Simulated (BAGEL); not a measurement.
# CO2 (SMILES O=C=O) at HF/cc-pCVDZ (density fitting with cc-pvdz-jkfit)

Aim: the energy difference between two shapes of CO2 at HF/cc-pCVDZ (density fitting with cc-pvdz-jkfit), from 2 runs. 

The calculation is run with BAGEL 1.2.2.

5 further runs of the same task are left out: 3 that didn't finish, 2 set aside as unsound or not needed.

**Experimental background.**

High-resolution infrared absorption of the gas in a long-path cell gives band centres for ¹²C¹⁶O₂ of 1932.477 ± 0.004 cm⁻¹ (3ν₂) and 2076.890 ± 0.003 cm⁻¹ (ν₁+ν₂), two levels mixed by Fermi resonance [2]. The second lies a few hundredths of a cm⁻¹ above the position calculated in the same paper from earlier constants [2], more than its quoted error but immaterial for electronic structure. In ¹³C¹⁶O₂ the ν₁+ν₂ band is at 2037.093 ± 0.006 cm⁻¹ [2]. Hot bands of ¹²C¹⁶O₂, which are differences between excited levels, lie at 2093.356 ± 0.004 and 2129.769 ± 0.005 cm⁻¹ [2].

Rotational constants of the excited ¹²C¹⁶O₂ levels, for the c and d components of the l-doublets, are 0.390723 and 0.391677 cm⁻¹ (3ν₂) and 0.390377 and 0.391311 cm⁻¹ (ν₁+ν₂) [2]. The c component of ν₁+ν₂ in ¹³C¹⁶O₂ has 0.39004 cm⁻¹ [2], almost unchanged because carbon sits at the centre of mass. None of these is an equilibrium constant.

Coherent Raman spectra taken in a laminar methane/air diffusion flame show the ν₁/2ν₂ Fermi dyad at 1285 and 1388 cm⁻¹, with hot-band peaks at 1265 and 1409 cm⁻¹ [13]. Neither main peak is a pure symmetric stretch; the harmonic frequency falls between them.

Reference works give a C=O length of 1.162 Å from spectroscopy [9], an average dipole polarizability of 2.911 × 10⁻²⁴ cm³ [11] and a proton affinity of 540.5 kJ/mol [12]. For the gas they give a formation enthalpy of −94.1 kcal/mol at 298 K [4], a standard entropy of 213.6 J/(mol K) [14] and a room-temperature Cv of 6.86 cal/(mol K) [5].

Oxygen K-edge energies come from photoion yield, calibrated on X-ray emission of helium-like nitrogen, and carry ±0.04 eV. The main resonance is a barely resolved blend, fitted with O 1s→π* at 535.334 eV and a component tentatively assigned to 3sσ at 535.582 eV [3]. Rydberg peaks follow at 538.487 eV (3pπu) and 539.595 eV (3dπg) [8]. Between them, 538.720 eV is a blend of 3pσu and 3pπu, while 538.908 and 539.197 eV are both assigned to 4sσg with 3pσu [3], so these three test single transitions less sharply.

Complexation energies converted from infrared enthalpies in liquid argon are −19.8 ± 0.8 kJ/mol with trimethylamine, averaged over ¹²CO₂ and ¹³CO₂ [10], and −16.6 ± 0.8 kJ/mol with dimethyl ether, quoted from earlier work [10].

Two-photon photoelectron spectra from an X-ray laser put the double core-hole ionisation potentials at 1173.2 ± 1.6 eV (both holes in one O 1s shell) and 848.6 ± 1.6 eV (one each in O 1s and C 1s) [6]. Electron coincidence measurements place the former 3.75 ± 0.4 eV below its counterpart in CO [7].

The most doubtful value is the change of ¹³C shielding caused by helium at room temperature, 2.47 ± 0.21 ppm mL/mol after subtraction of an estimated bulk susceptibility term [1]. It stands well above the calculation in the same paper [1], by more than the errors given for the two.

Sources

[1] "Weak intermolecular interactions in gas-phase NMR" (2011, arXiv:1107.5261)
[2] "Absorption Bands of Carbon Dioxide From 5.3 to 4.6 Microns" (1963, doi:10.6028/jres.067A.020)
[3] "A new benchmark of soft X-ray transition energies of Ne, CO2, and SF6: paving a pathway towards ppm accuracy" (2022, doi:10.1140/epjd/s10053-022-00355-0)
[4] a printed reference work, on thermochemistry and bonding of p-block element oxides
[5] a printed reference work, on kinetic theory and specific heats of gases
[6] "Experimental Verification of the Chemical Sensitivity of Two-Site Double Core-Hole States Formed by an X-ray FEL" (2012, arXiv:1205.0423)
[7] "Specific chemical bond relaxation unravelled by analysis of shake-up satellites in the oxygen single site double core hole spectrum of CO$_2$" (2021, arXiv:2105.13918)
[8] "A new benchmark of soft X-ray transition energies of Ne, CO$_2$, and SF$_6$: paving a pathway towards ppm accuracy" (2022, arXiv:2203.03725)
[9] a printed reference work, on spectroscopic constants of small gas molecules
[10] "A Combined Experimental/Quantum-Chemical Study of Tetrel, Pnictogen, and Chalcogen Bonds of Linear Triatomic Molecules" (2021, doi:10.3390/molecules26226767)
[11] a printed reference work, on average electric dipole polarizabilities of molecules
[12] a printed reference work, on gas-phase proton affinities of small molecules
[13] "The ro-vibrational $\nu_2$ mode spectrum of methane investigated by ultrabroadband coherent Raman spectroscopy" (2023, arXiv:2307.12740)
[14] a printed reference work, on thermochemical and physical properties of inorganic compounds

The runs below aren't set against these values.

**1. Starting point**

CO2 has 3 atoms, charge 0, and is taken as a singlet. SMILES: `O=C=O`. The coordinates come from a GFN2-xTB relaxation.

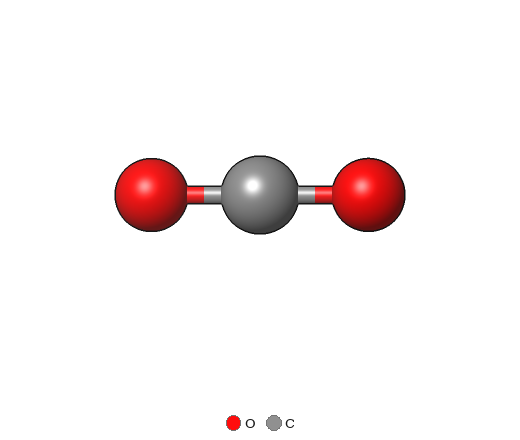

Viewed from a chosen angle; oxygen red, carbon grey.

**2. Energy and gradient at HF/cc-pCVDZ (density fitting with cc-pvdz-jkfit)**

Input file hf.json:

```json
{ "bagel": [

{
  "title": "molecule",
  "basis": "cc-pcvdz.json",
  "df_basis": "cc-pvdz-jkfit",
  "angstrom": "true",
  "geometry": [
    { "atom": "O", "xyz": [       0.367370,      -1.079490,       0.087210 ] },
    { "atom": "C", "xyz": [       0.000170,       0.000090,       0.000100 ] },
    { "atom": "O", "xyz": [      -0.367540,       1.079400,      -0.087300 ] }
  ]
},

{
  "title": "force",
  "method": [
    { "title": "hf" }
  ]
}

]}
```

The basis set cc-pCVDZ is read from a file made from the Basis Set Exchange's data (not shown).

Launch:

```bash
$ BAGEL_NUM_THREADS=1 BAGEL hf.json > hf.out
```

Log:

```text
* using 1 threads per process

  ===============================================================
  ===============================================================

  *** Geometry ***

  { "atom" : "O", "xyz" : [      0.694229,     -2.039940,      0.164803 ] },
  { "atom" : "C", "xyz" : [      0.000321,      0.000170,      0.000189 ] },
  { "atom" : "O", "xyz" : [     -0.694550,      2.039770,     -0.164973 ] },

  Number of auxiliary basis functions:      210

  Since a DF basis is specified, we compute 2- and 3-index integrals:
    o Being stored without compression. Storage requirement is 0.005 GB

  Number of basis functions:       54
  Number of electrons      :       22

    * METHOD: MOLECULE                             0.03

  The gradients will be computed analytically.

  *** RHF ***

  === Nuclear Repulsion ===
    59.2289582341

      * DIIS with orbital gradients will be used.

  === RHF iteration (cc-pcvdz.json) ===
      0       -187.49926398          0.02718120           0.01
      1       -187.58214873          0.02022072           0.01
      2       -187.65307676          0.00135040           0.01
      3       -187.65365851          0.00022676           0.01
      4       -187.65367729          0.00007757           0.01
      5       -187.65368000          0.00001469           0.01
      6       -187.65368010          0.00000225           0.01
      7       -187.65368011          0.00000104           0.01
      8       -187.65368011          0.00000024           0.01
      9       -187.65368011          0.00000014           0.01
     10       -187.65368011          0.00000001           0.01
     11       -187.65368011          0.00000000           0.01
    * SCF iteration converged.

    * Permanent dipole moment:
           (   -0.000322,    -0.000336,    -0.000199) a.u.

  * Nuclear energy gradient

    o Atom   0
        x          0.0029440410
        y         -0.0088131141
        z          0.0006833601
    o Atom   1
        x          0.0000544500
        y          0.0001692003
        z          0.0000443702
    o Atom   2
        x         -0.0029984910
        y          0.0086439138
        z         -0.0007277303
  * Gradient computed with                              0.21

    * METHOD: FORCE                                0.32

  ===============================================================
```

Wall time 0.48 s (1 thread of Arm Neoverse V1, shared host).

**3. The distorted shape, same level**

Input file input.json:

```json
{ "bagel": [

{
  "title": "molecule",
  "basis": "cc-pcvdz.json",
  "df_basis": "cc-pvdz-jkfit",
  "angstrom": true,
  "geometry": [
    { "atom": "O", "xyz": [       0.322612,      -1.087729,       0.093076 ] },
    { "atom": "C", "xyz": [      -0.006978,      -0.050056,       0.042288 ] },
    { "atom": "O", "xyz": [      -0.362253,       1.087334,      -0.065241 ] }
  ]
},

{
  "title": "force",
  "method": [
    {
      "title": "hf"
    }
  ]
}

]}
```

The basis set cc-pCVDZ is read from a file made from the Basis Set Exchange's data (not shown).

Launch:

```bash
$ BAGEL_NUM_THREADS=1 BAGEL input.json > input.out
```

Log:

```text
* using 1 threads per process

  ===============================================================
  ===============================================================

  *** Geometry ***

  { "atom" : "O", "xyz" : [      0.609648,     -2.055510,      0.175888 ] },
  { "atom" : "C", "xyz" : [     -0.013187,     -0.094592,      0.079913 ] },
  { "atom" : "O", "xyz" : [     -0.684559,      2.054763,     -0.123288 ] },

  Number of auxiliary basis functions:      210

  Since a DF basis is specified, we compute 2- and 3-index integrals:
    o Being stored without compression. Storage requirement is 0.005 GB

  Number of basis functions:       54
  Number of electrons      :       22

    * METHOD: MOLECULE                             0.03

  The gradients will be computed analytically.

  *** RHF ***

  === Nuclear Repulsion ===
    59.3509759754

      * DIIS with orbital gradients will be used.

  === RHF iteration (cc-pcvdz.json) ===
      0       -187.48732879          0.02719096           0.01
      1       -187.57023288          0.02029399           0.01
      2       -187.64187580          0.00146068           0.01
      3       -187.64239913          0.00073381           0.01
      4       -187.64252633          0.00016032           0.01
      5       -187.64253404          0.00003981           0.01
      6       -187.64253466          0.00001072           0.01
      7       -187.64253470          0.00000283           0.01
      8       -187.64253470          0.00000128           0.01
      9       -187.64253470          0.00000033           0.01
     10       -187.64253470          0.00000016           0.01
     11       -187.64253470          0.00000005           0.01
     12       -187.64253470          0.00000001           0.01
    * SCF iteration converged.

    * Permanent dipole moment:
           (   -0.086784,     0.288692,    -0.056675) a.u.

  * Nuclear energy gradient

    o Atom   0
        x         -0.0373358120
        y          0.1192169676
        z         -0.0104287711
    o Atom   1
        x          0.0648889363
        y         -0.2089756129
        z          0.0231056067
    o Atom   2
        x         -0.0275531243
        y          0.0897586453
        z         -0.0126768356
  * Gradient computed with                              0.21

    * METHOD: FORCE                                0.32

  ===============================================================
```

Run time: 0.5 s. Hardware: 1 thread of Arm Neoverse V1, shared host.

**4. What came out**

Level: HF/cc-pCVDZ (density fitting with cc-pvdz-jkfit).

| quantity | value |
| --- | --- |
| first shape: total energy | -187.65368 Eh |
| first shape: dipole moment | 0.00 D |
| first shape: largest force on an atom | 0.479 eV/Å |
| distorted shape: total energy | -187.64253 Eh |
| distorted shape: dipole moment | 0.78 D |
| distorted shape: largest force on an atom | 11.315 eV/Å |
| energy change with the atoms displaced | 0.303 eV |

What this shows: With the atoms displaced the energy rises by 0.30 eV (29.3 kJ/mol). The first shape isn't relaxed at this level, so the change isn't measured from a minimum. The largest force (first shape) is 0.48 eV/Å: the shape isn't a stationary point for this species at this level.
